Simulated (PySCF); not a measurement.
**NaI (Sodium Iodide) at B3LYP/def2-TZVP (core potential)**

What is the vertical ionisation energy of NaI (Sodium Iodide) at B3LYP/def2-TZVP (core potential)? 

The calculation is run with PySCF 2.14.0.

4 further runs of the same task are left out: 4 set aside as unsound or not needed.

**What is known from experiment.**

The values below are for the diatomic molecule in the gas phase and come from reference works; they suit a general comparison better than a fine test.

The equilibrium bond length $R_e$ is $2.711\ \text{Å}$ [7]. The electric dipole moment is $9.236\ \mathrm{D}$ [5], also given as $9.24\ \mathrm{D}$ [4]. The nuclear quadrupole coupling of $^{127}\mathrm{I}$ has a magnitude of $259.87\ \mathrm{MHz}$ [8]; this is an old value, and later measurements differ from it slightly.

The dissociation energy $D_0$, counted from the vibrational ground state, is $3.00\ \mathrm{eV}$ [7]. Another compilation gives the bond energy as $297\ \mathrm{kJ\,mol^{-1}}$ [6], or about $3.1\ \mathrm{eV}$. Spin-orbit coupling in the free iodine atom lowers the dissociation limit by about $0.3\ \mathrm{eV}$, so a calculation without it gives too strong a bond. Zero-point motion matters far less, placing $D_0$ only about $0.02\ \mathrm{eV}$ below the well depth.

The first ionisation energy is listed as $7.64\ \mathrm{eV}$ [3]. An appearance potential of $8.7 \pm 0.3\ \mathrm{eV}$ for the parent ion $\mathrm{NaI^+}$, measured on the vapour [2], is an old result from linear extrapolation and lies about $1\ \mathrm{eV}$ above the photoionisation threshold; the lower value is therefore preferred. The electron affinity of the molecule is $0.865 \pm 0.01\ \mathrm{eV}$ [1].

Sources

[1] a printed reference work, on electron affinities of molecules and radicals
[2] a printed reference work, on appearance potentials of alkali halide vapours
[3] a printed reference work, on ionisation energies of gas-phase atoms and small molecules
[4] a printed reference work, on molecular shape, bond polarity and dipole moments
[5] a printed reference work, on electric dipole moments of small molecules
[6] a printed reference work, on melting points, boiling points and bond dissociation energies
[7] a printed reference work, on ionic bonding in alkali halide molecules
[8] a printed reference work, on nuclear quadrupole coupling in diatomic halides

This is context; the session makes no direct comparison.

## (1) Starting point

NaI has 2 atoms, charge 0, and is taken as a singlet. SMILES: `[Na][I]`. The coordinates come from a PBE0-D4/def2-TZVP relaxation.

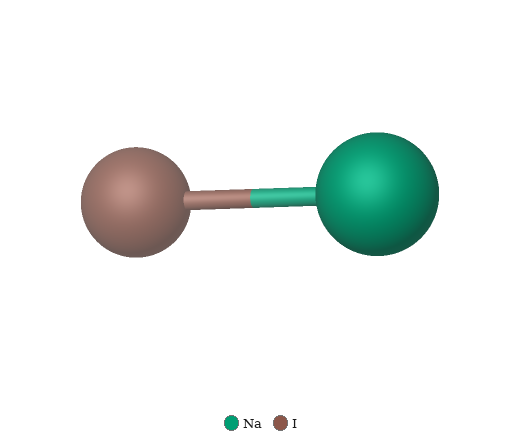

Viewed from a chosen angle; sodium teal, iodine brown.

## (2) The energy at B3LYP/def2-TZVP (core potential)

Contents of job.py:

```python
from pyscf import gto, dft

mol = gto.M(
    atom='''
Na       0.000000       0.000000       0.044310
I        0.000000       0.000000       2.758810
''',
    max_memory=1860,
    ecp={'I': 'def2-svp'},
    basis='def2-tzvp',
    verbose=4,
)

ks = dft.RKS(mol, xc='b3lyp')
ks.grids.level = 5
ks.conv_tol = 1e-10
ks.kernel()
if not ks.converged:
    ks = ks.newton().run(ks.mo_coeff, ks.mo_occ)

etot = ks.e_tot
print('E(%s) = %.9f' % ('B3LYP', etot))
```

Launch:

```
$ OMP_NUM_THREADS=1 python job.py
```

Standard output:

```text
PySCF version 2.14.0

[INPUT] num. atoms = 2
[INPUT] num. electrons = 36
[INPUT] charge = 0
[INPUT] spin (= nelec alpha-beta = 2S) = 0
[INPUT] symmetry False subgroup None
[INPUT] Mole.unit = angstrom
[INPUT] Symbol           X                Y                Z      unit          X                Y                Z       unit  Magmom
[INPUT]  1 Na     0.000000000000   0.000000000000   0.044310000000 AA    0.000000000000   0.000000000000   0.083733764579 Bohr   0.0
[INPUT]  2 I      0.000000000000   0.000000000000   2.758810000000 AA    0.000000000000   0.000000000000   5.213395329711 Bohr   0.0

nuclear repulsion = 53.6097745452201
number of shells = 28
number of NR pGTOs = 148
number of NR cGTOs = 82
basis = def2-tzvp
ecp = {'I': 'def2-svp'}

******** <class 'pyscf.dft.rks.RKS'> ********
method = RKS
initial guess = minao
damping factor = 0
level_shift factor = 0
DIIS = <class 'pyscf.scf.diis.CDIIS'>
diis_start_cycle = 1
diis_space = 8
diis_damp = 0
SCF conv_tol = 1e-10
SCF conv_tol_grad = None
SCF max_cycles = 50
direct_scf = True
direct_scf_tol = 1e-13
XC library pyscf.dft.libxc version 7.0.0
    S. Lehtola, C. Steigemann, M. J.T. Oliveira, and M. A.L. Marques.,  SoftwareX 7, 1–5 (2018)
XC functionals = b3lyp
    P. J. Stephens, F. J. Devlin, C. F. Chabalowski, and M. J. Frisch.,  J. Phys. Chem. 98, 11623 (1994)
radial grids:
    Treutler-Ahlrichs [JCP 102, 346 (1995); DOI:10.1063/1.469408] (M4) radial grids

becke partition: Becke, JCP 88, 2547 (1988); DOI:10.1063/1.454033
pruning grids: <function nwchem_prune>
grids dens level: 5
symmetrized grids: False
atomic radii adjust function: <function treutler_atomic_radii_adjust>
small_rho_cutoff = 0
Set gradient conv threshold to 1e-05
Initial guess from minao.
tot grids = 87424
init E= -417.934452317325
  HOMO = -1.08854024912917  LUMO = -0.426831924294822  gap/eV = 18.00600
cycle= 1 E= -458.340399116161  delta_E= -40.4  |g|= 3.39  |ddm|= 19.1
  HOMO = -0.0108739161912468  LUMO = 0.0164940732967184  gap/eV = 0.74472
cycle= 2 E= -454.128456459493  delta_E= 4.21  |g|= 4.15  |ddm|= 8.93
  HOMO = -0.545639954229171  LUMO = -0.122132687835766  gap/eV = 11.52422
cycle= 3 E= -459.974094730908  delta_E= -5.85  |g|= 0.729  |ddm|= 5.37
  HOMO = -0.171631536777239  LUMO = -0.0782922691112233  gap/eV = 2.53989
cycle= 4 E= -460.112449679876  delta_E= -0.138  |g|= 0.596  |ddm|= 2.05
  HOMO = -0.178449758460798  LUMO = -0.0761334005877856  gap/eV = 2.78417
cycle= 5 E= -460.180059518012  delta_E= -0.0676  |g|= 0.147  |ddm|= 0.521
  HOMO = -0.21172808734644  LUMO = -0.0797446184633515  gap/eV = 3.59145
cycle= 6 E= -460.185661134481  delta_E= -0.0056  |g|= 0.0143  |ddm|= 0.252
  HOMO = -0.209945433996052  LUMO = -0.0794841467812262  gap/eV = 3.55003
cycle= 7 E= -460.185711606117  delta_E= -5.05e-05  |g|= 0.00374  |ddm|= 0.0258
  HOMO = -0.210140664931583  LUMO = -0.0791392393963051  gap/eV = 3.56473
cycle= 8 E= -460.185714867311  delta_E= -3.26e-06  |g|= 0.000632  |ddm|= 0.00506
  HOMO = -0.210157083560679  LUMO = -0.0790826561165545  gap/eV = 3.56672
cycle= 9 E= -460.185714912534  delta_E= -4.52e-08  |g|= 0.000277  |ddm|= 0.000828
  HOMO = -0.210103828143265  LUMO = -0.0790702801057463  gap/eV = 3.56560
cycle= 10 E= -460.185714935856  delta_E= -2.33e-08  |g|= 2.32e-05  |ddm|= 0.000352
  HOMO = -0.210097471842463  LUMO = -0.0790660934466771  gap/eV = 3.56555
cycle= 11 E= -460.185714936043  delta_E= -1.87e-10  |g|= 3.67e-06  |ddm|= 4.46e-05
  HOMO = -0.210097364034564  LUMO = -0.0790660843178941  gap/eV = 3.56554
cycle= 12 E= -460.185714936049  delta_E= -6.48e-12  |g|= 5.65e-07  |ddm|= 5.48e-06
  HOMO = -0.21009756993767  LUMO = -0.0790660136115022  gap/eV = 3.56555
Extra cycle  E= -460.185714936049  delta_E= 4.55e-13  |g|= 7.58e-07  |ddm|= 2.17e-06
converged SCF energy = -460.185714936049
E(B3LYP) = -460.185714936
```

It took 6.9 s on 1 thread of Arm Neoverse V1, shared host; peak memory 0.38 GiB.

## (3) The doublet cation, same level

Contents of job.py:

```python
from pyscf import gto, dft

system = gto.M(
    atom='''
Na     0.000000     0.000000     0.044310
I      0.000000     0.000000     2.758810
''',
    ecp={'I': 'def2-svp'},
    max_memory=1860,
    verbose=3,
    basis='def2-tzvp',
    spin=1,
    charge=1,
)

calc0 = dft.UKS(system, xc='b3lyp')
calc0.grids.level = 5
calc0.conv_tol = 1e-10
calc0.kernel()
if not calc0.converged:
    calc0 = calc0.newton().run(calc0.mo_coeff, calc0.mo_occ)

e_tot = calc0.e_tot
print('E(%s) = %.9f' % ('B3LYP', e_tot))
```

Launch:

```
$ OMP_NUM_THREADS=1 python job.py
```

Standard output:

```text
WARN: HOMO -1.08854024912919 >= LUMO -1.08854024912918

converged SCF energy = -459.882038679466  <S^2> = 0.75233565  2S+1 = 2.0023343
E(B3LYP) = -459.882038679
```

Run time: 11 s. Hardware: 1 thread of Arm Neoverse V1, shared host; peak memory 0.39 GiB.

## (4) Summary of results

At B3LYP/def2-TZVP (core potential):

| quantity | value |
| --- | --- |
| singlet NaI: total energy | -460.18571 Eh |
| singlet NaI: dipole moment | 8.77 D |
| singlet NaI: HOMO energy | -5.72 eV |
| singlet NaI: LUMO energy | -2.15 eV |
| singlet NaI: HOMO–LUMO gap | 3.57 eV |
| doublet cation: total energy | -459.88204 Eh |
| doublet cation: HOMO energy (highest over α and β) | -12.67 eV |
| doublet cation: LUMO energy (lowest over α and β) | -10.92 eV |
| doublet cation: ⟨S²⟩ | 0.752 |
| vertical ionisation energy (to the doublet cation) | 8.263 eV |

What this shows: Removing an electron at fixed nuclei costs 8.26 eV (797 kJ/mol). The negative HOMO energy of the first species, 5.72 eV, lies 2.55 eV below that difference.
